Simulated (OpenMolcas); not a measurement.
# NO2 (nitrogen dioxide): a chain of runs

We compute the energy (UHF/STO-3G), then a single-point energy (CASSCF(5,5)/STO-3G), then the energy (CASPT2(5,5)/STO-3G), then the energy (SC-NEVPT2(5,5)/STO-3G) of NO2 (nitrogen dioxide). 

The calculation is run with OpenMolcas 26.06.

2 further runs of the same task are left out: 1 that didn't finish, 1 set aside as unsound or not needed.

**What is known from experiment.**

Nitrogen dioxide is a bent molecule. In the gas phase, a compiled structure gives an N–O bond length of 1.188 ± 0.005 Å and an O–N–O angle of 134.10 ± 0.25° [4].

Its compiled enthalpy of formation from the elements, for the ideal gas at 0 K, is 8.59 ± 0.2 kcal/mol [1]. At 298 K, reference works give 34.23 ± 0.5 kJ/mol [2] and 7.93 kcal/mol [3]. The second of these is about 33 kJ/mol, so the two differ by roughly 1 kJ/mol, more than the uncertainty attached to the first. The molar heat capacity of the gas at constant volume is listed as 6.9 cal/(mol K) at room temperature [8].

The first adiabatic ionisation energy is 9.586 ± 0.002 eV [6] and the electron affinity 2.273 eV [7], both compiled values. The gas-phase proton affinity is tabulated as 591.0 kJ/mol [5]. For the oxygen 1s level, a compilation of gas-phase photoelectron data gives a binding energy of 541.3 eV [11].

The permanent electric dipole moment is listed as 0.316 × 10⁻¹⁸ esu cm, and the mean polarisability volume as 30.2 × 10⁻²⁵ cm³ [9].

In the near infrared, the ν₁+3ν₃ combination band of the main isotopologue, ¹⁶O¹⁴N¹⁶O, is centred at 5984.7 cm⁻¹, a value quoted from earlier work [10]. The same band of ¹⁸O¹⁴N¹⁸O was first observed at 5854 cm⁻¹, with a Fourier-transform spectrometer coupled to an optical cavity that lengthens the absorption path [10]. That measurement was made at room temperature on a gas mixture at a total pressure of 8.2 mbar, prepared by oxygen exchange between NO₂ and H₂¹⁸O [10]. Replacing both oxygen atoms thus lowers the band centre by about 131 cm⁻¹. Because of anharmonicity, both centres lie below the corresponding sums of harmonic wavenumbers.

Sources

[1] a printed reference work, on enthalpies of formation of small gas molecules
[2] a printed reference work, on thermodynamic properties of minerals and nitrogen compounds
[3] a printed reference work, on thermochemical properties of nickel, niobium and nitrogen compounds
[4] a printed reference work, on bond lengths and angles of inorganic molecules
[5] a printed reference work, on gas-phase proton affinities and ionisation energies
[6] a printed reference work, on ionisation energies of gas-phase atoms and small molecules
[7] a printed reference work, on electron affinities and ionization of atoms and molecules
[8] a printed reference work, on kinetic theory and specific heats of gases
[9] a printed reference work, on physical properties of adsorbate gases and vapors
[10] "Experimental observation of the ν1+3ν3 combination bands of 16O14N18O and 18O14N18O in the near infrared spectral region" (2024, doi:10.1016/j.heliyon.2024.e24853)
[11] a printed reference work, on core-level binding energies from photoelectron spectroscopy

This is context; the session makes no direct comparison.

## Step 1: The system as given

NO2 has 3 atoms, charge 0, and is taken as a doublet. As SMILES, `[O]N=O`. The N2–O3 distance was set to 2.951 Å, away from the relaxed value. At this shape a bond of the SMILES string is far longer than usual.

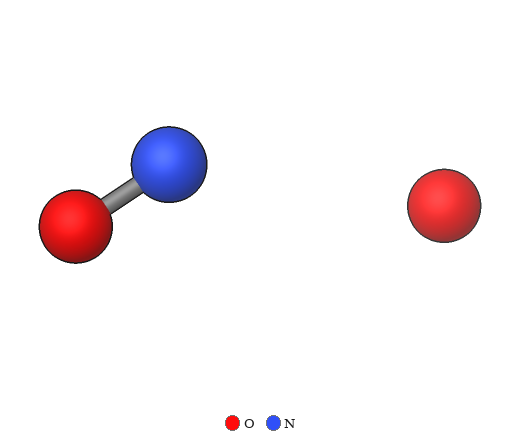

Viewed from a chosen angle; oxygen red, nitrogen blue.

## Step 2: A single-point energy at UHF/STO-3G (run 1)

step1.inp reads:

```
&GATEWAY
 BasLib
 $CurrDir
 Coord
 3
 bohr
 O     -0.45239665    -5.20839134    -0.79515518
 N     -1.30196083    -3.15990932    -1.04337071
 O      0.08726755     2.08019162     0.26658366
 Basis
 STO-3G
 Group
 NoSym

&SEWARD

&SCF
 UHF
 Spin
 2
 Scramble
 0.25
 PrOrbitals
 1 1
```

The basis set STO-3G is read from a file made from the Basis Set Exchange's data (not shown).

Run with:

```
$ export MOLCAS_MEM=1860
$ pymolcas step1.inp > step1.log
```

Output:

```text
--- Start Module: gateway ---
[...]
--- Stop Module: gateway /rc=_RC_ALL_IS_WELL_ ---
--- Start Module: seward ---
[...]
      Basis functions           15
--- Stop Module: seward /rc=_RC_ALL_IS_WELL_ ---
--- Start Module: scf ---
[...]
       Convergence after  43 Iterations
[...]
::    Total SCF energy                               -201.3433834134
[...]
      Total spin, S                                     1.0319969519
[...]
      Total electronic charge=   23.000000
      Total            charge=   -0.000000
[...]
      Dipole Moment (debye):
      Origin of the operator (angstrom)=   -0.2770   -1.0848   -0.2654
                   X=  9.8261E-02               Y= -2.4808E-01               Z=  2.8500E-02           Total=  2.6835E-01
      Quadrupole Moment (debye*angstrom):
[...]
--- Stop Module: scf /rc=_RC_ALL_IS_WELL_ ---
[...]
```

Wall time 2 s (1 thread of Arm Neoverse V2, shared host); peak memory 0.37 GiB.

## Step 3: The energy at CASSCF(5,5)/STO-3G (run 2)

step2.inp reads:

```
* NO2 CASSCF
>>> EXPORT MOLCAS_PRINT=2
&GATEWAY
BasLib = $CurrDir
Coord
3
bohr
O     -0.45239665    -5.20839134    -0.79515518
N     -1.30196083    -3.15990932    -1.04337071
O      0.08726755     2.08019162     0.26658366
Basis = STO-3G
Group = NoSym
&SEWARD
&RASSCF
FileOrb = $CurrDir/step1.UnaOrb
Spin = 2
Nactel = 5 0 0
Inactive = 9
Ras2 = 5
OrbListing = Nothing
```

The basis set STO-3G is read from a file made from the Basis Set Exchange's data (not shown).

Run with:

```
$ export MOLCAS_MEM=1860
$ pymolcas step2.inp > step2.log
```

Output:

```text
--- Start Module: gateway ---
[...]
--- Stop Module: gateway /rc=_RC_ALL_IS_WELL_ ---
--- Start Module: seward ---
[...]
      Basis functions           15
--- Stop Module: seward /rc=_RC_ALL_IS_WELL_ ---
--- Start Module: rasscf ---
[...]
      Number of active orbitals                  5
[...]
      Spin quantum number                      0.5
[...]
      Active orbitals                            5
[...]
      Number of CSFs                            75
[...]
      Number of root(s) required                 1
[...]
      Convergence after 12 iterations
[...]
      printout of CI-coefficients larger than  0.05 for root  1
      energy=    -201.388490
      conf/sym  11111     Coeff  Weight
             1  22u00  -0.59529 0.35437
             6  2udu0   0.41761 0.17440
            16  2uud0   0.24139 0.05827
            30  20u20  -0.58657 0.34407
            41  02u02  -0.15742 0.02478
            63  0udu2   0.11045 0.01220
[...]
      Natural orbitals and occupation numbers for root  1
      sym 1:   1.865982   1.011036   1.000004   0.988970   0.134008
      ************************************************************************************************************************
      *                                                    Final results                                                     *
[...]
::    RASSCF root number  1 Total energy:   -201.38848979
[...]
      Total electronic charge=   23.000000
      Total            charge=   -0.000000
[...]
      Dipole Moment (debye):
      Origin of the operator (angstrom)=   -0.2770   -1.0848   -0.2654
                   X=  1.2891E-01               Y= -3.2364E-01               Z=  3.6830E-02           Total=  3.5031E-01
      Quadrupole Moment (debye*angstrom):
[...]
--- Stop Module: rasscf /rc=_RC_ALL_IS_WELL_ ---
[...]
```

It took 1.5 s on 1 thread of Arm Neoverse V2, shared host; peak memory 0.37 GiB.

## Step 4: The energy at CASPT2(5,5)/STO-3G (run 3)

step3.inp reads:

```
&GATEWAY
BasLib = $CurrDir
Coord
3
bohr
O     -0.45239665    -5.20839134    -0.79515518
N     -1.30196083    -3.15990932    -1.04337071
O      0.08726755     2.08019162     0.26658366
Basis = STO-3G
Group = NoSym
&SEWARD
&RASSCF
FileOrb = $CurrDir/step2.RasOrb
Spin = 2
Nactel = 5 0 0
Inactive = 9
Ras2 = 5
OrbListing = Nothing
&CASPT2
Imaginary = 0.1
Frozen = 3
```

The basis set STO-3G is read from a file made from the Basis Set Exchange's data (not shown).

Run with:

```
$ export MOLCAS_MEM=1860
$ pymolcas step3.inp > step3.log
```

Output:

```text
--- Start Module: gateway ---

                                              &GATEWAY

                       available to each process: 1.9 GB of memory, 1 thread

 Basis Set     1 Label: O.STO-3G
 Basis set is read from library:.
 basistype.tbl is not found

 Basis Set     2 Label: N.STO-3G
 Basis set is read from library:.
 basistype.tbl is not found

 Basis Set     3 Label: O.STO-3G
 Basis set is read from library:.
 basistype.tbl is not found

++    Symmetry information:
      ---------------------

[... 212 lines left out ...]
      Note: transformation to natural orbitals
[... 11 lines left out ...]
      Natural orbitals and occupation numbers for root  1
[... 20 lines left out ...]
      Final state energy(ies):
[... 60 lines left out ...]
      Natural orbitals for root   1 are written to the RASORB.1 file
[... 71 lines left out ...]
 Compute H0 matrices for state    1
[... 4 lines left out ...]
********************************************************************************
  CASPT2 EQUATION SOLUTION
--------------------------------------------------------------------------------
 Invalid disk address                    -8
 I/O error in DaFile_checkarg
 Unit =                    45

--- Stop Module: caspt2 /rc=-6 ---

.########################.
.# Non-zero return code #.
.########################.

    Timing: Wall=1.30 User=1.02 System=0.26
```

It took 1.5 s on 1 thread of Arm Neoverse V2, shared host; peak memory 0.37 GiB.

The run ended with an error.

## Step 5: A single-point energy at SC-NEVPT2(5,5)/STO-3G (run 4)

step4.inp reads:

```
* NO2 NEVPT2

&gateway
 baslib
 $CurrDir
 coord
 3
 bohr
 O     -0.45239665    -5.20839134    -0.79515518
 N     -1.30196083    -3.15990932    -1.04337071
 O      0.08726755     2.08019162     0.26658366
 basis
 STO-3G
 group
 NoSym

&seward

&rasscf
 fileorb
 $CurrDir/step2.RasOrb
 spin
 2
 nactel
 5 0 0
 inactive
 9
 ras2
 5
 orblisting
 Nothing

&caspt2
 sc-nevpt2
 frozen
 3
```

The basis set STO-3G is read from a file made from the Basis Set Exchange's data (not shown).

Run with:

```
$ export MOLCAS_MEM=1860
$ pymolcas step4.inp > step4.log
```

Output:

```text
--- Start Module: gateway ---
[...]
      Basis functions           15
[...]
--- Start Module: rasscf ---
[...]
      Number of active orbitals                  5
[...]
      Spin quantum number                      0.5
[...]
      Active orbitals                            5
[...]
      Number of CSFs                            75
[...]
      Number of root(s) required                 1
[...]
      Convergence after  4 iterations
[...]
      printout of CI-coefficients larger than  0.05 for root  1
      energy=    -201.388490
      conf/sym  11111     Coeff  Weight
             1  22u00  -0.59529 0.35437
             6  2udu0   0.41761 0.17440
            16  2uud0   0.24139 0.05827
            30  20u20  -0.58657 0.34406
            41  02u02  -0.15742 0.02478
            63  0udu2   0.11045 0.01220
[...]
      Natural orbitals and occupation numbers for root  1
      sym 1:   1.865983   1.011046   1.000004   0.988959   0.134007
      ************************************************************************************************************************
      *                                                    Final results                                                     *
[...]
::    RASSCF root number  1 Total energy:   -201.38848982
[...]
      Total electronic charge=   23.000000
      Total            charge=   -0.000000
[...]
      Dipole Moment (debye):
      Origin of the operator (angstrom)=   -0.2770   -1.0848   -0.2654
                   X=  1.2889E-01               Y= -3.2361E-01               Z=  3.6816E-02           Total=  3.5028E-01
      Quadrupole Moment (debye*angstrom):
[...]
      E2 (Variational):          -0.0659565816
[...]
      E2 (Variational):          -0.0655885794
      Total energy:            -201.4540784012
[...]
      Reference weight:           0.97120
[...]
::    SC-NEVPT2 Root  1     Total energy:   -201.45407840
[...]
```

Wall time 1.5 s (1 thread of Arm Neoverse V2, shared host); peak memory 0.37 GiB.

## Step 6: Outcome

```
                                                    quantity                value
                             run 1, UHF/STO-3G: total energy        -201.34338 Eh
                            run 1, UHF/STO-3G: dipole moment               0.27 D
       run 1, UHF/STO-3G: HOMO energy (highest over α and β)             -9.01 eV
        run 1, UHF/STO-3G: LUMO energy (lowest over α and β)              6.89 eV
                                     run 1, UHF/STO-3G: ⟨S²⟩                2.097
                     run 2, CASSCF(5,5)/STO-3G: total energy        -201.38849 Eh
   run 2, CASSCF(5,5)/STO-3G: dipole moment (CASSCF density)               0.35 D
                  run 4, SC-NEVPT2(5,5)/STO-3G: total energy        -201.45408 Eh
run 4, SC-NEVPT2(5,5)/STO-3G: dipole moment (CASSCF density)               0.35 D
                                   run 3, CASPT2(5,5)/STO-3G  no result (crashed)
```

**Reading.** ⟨S²⟩ (run 1, UHF/STO-3G) is 2.10 where a pure doublet has 0.75: the reference is spin-contaminated. 1 of the 4 runs did not end normally.
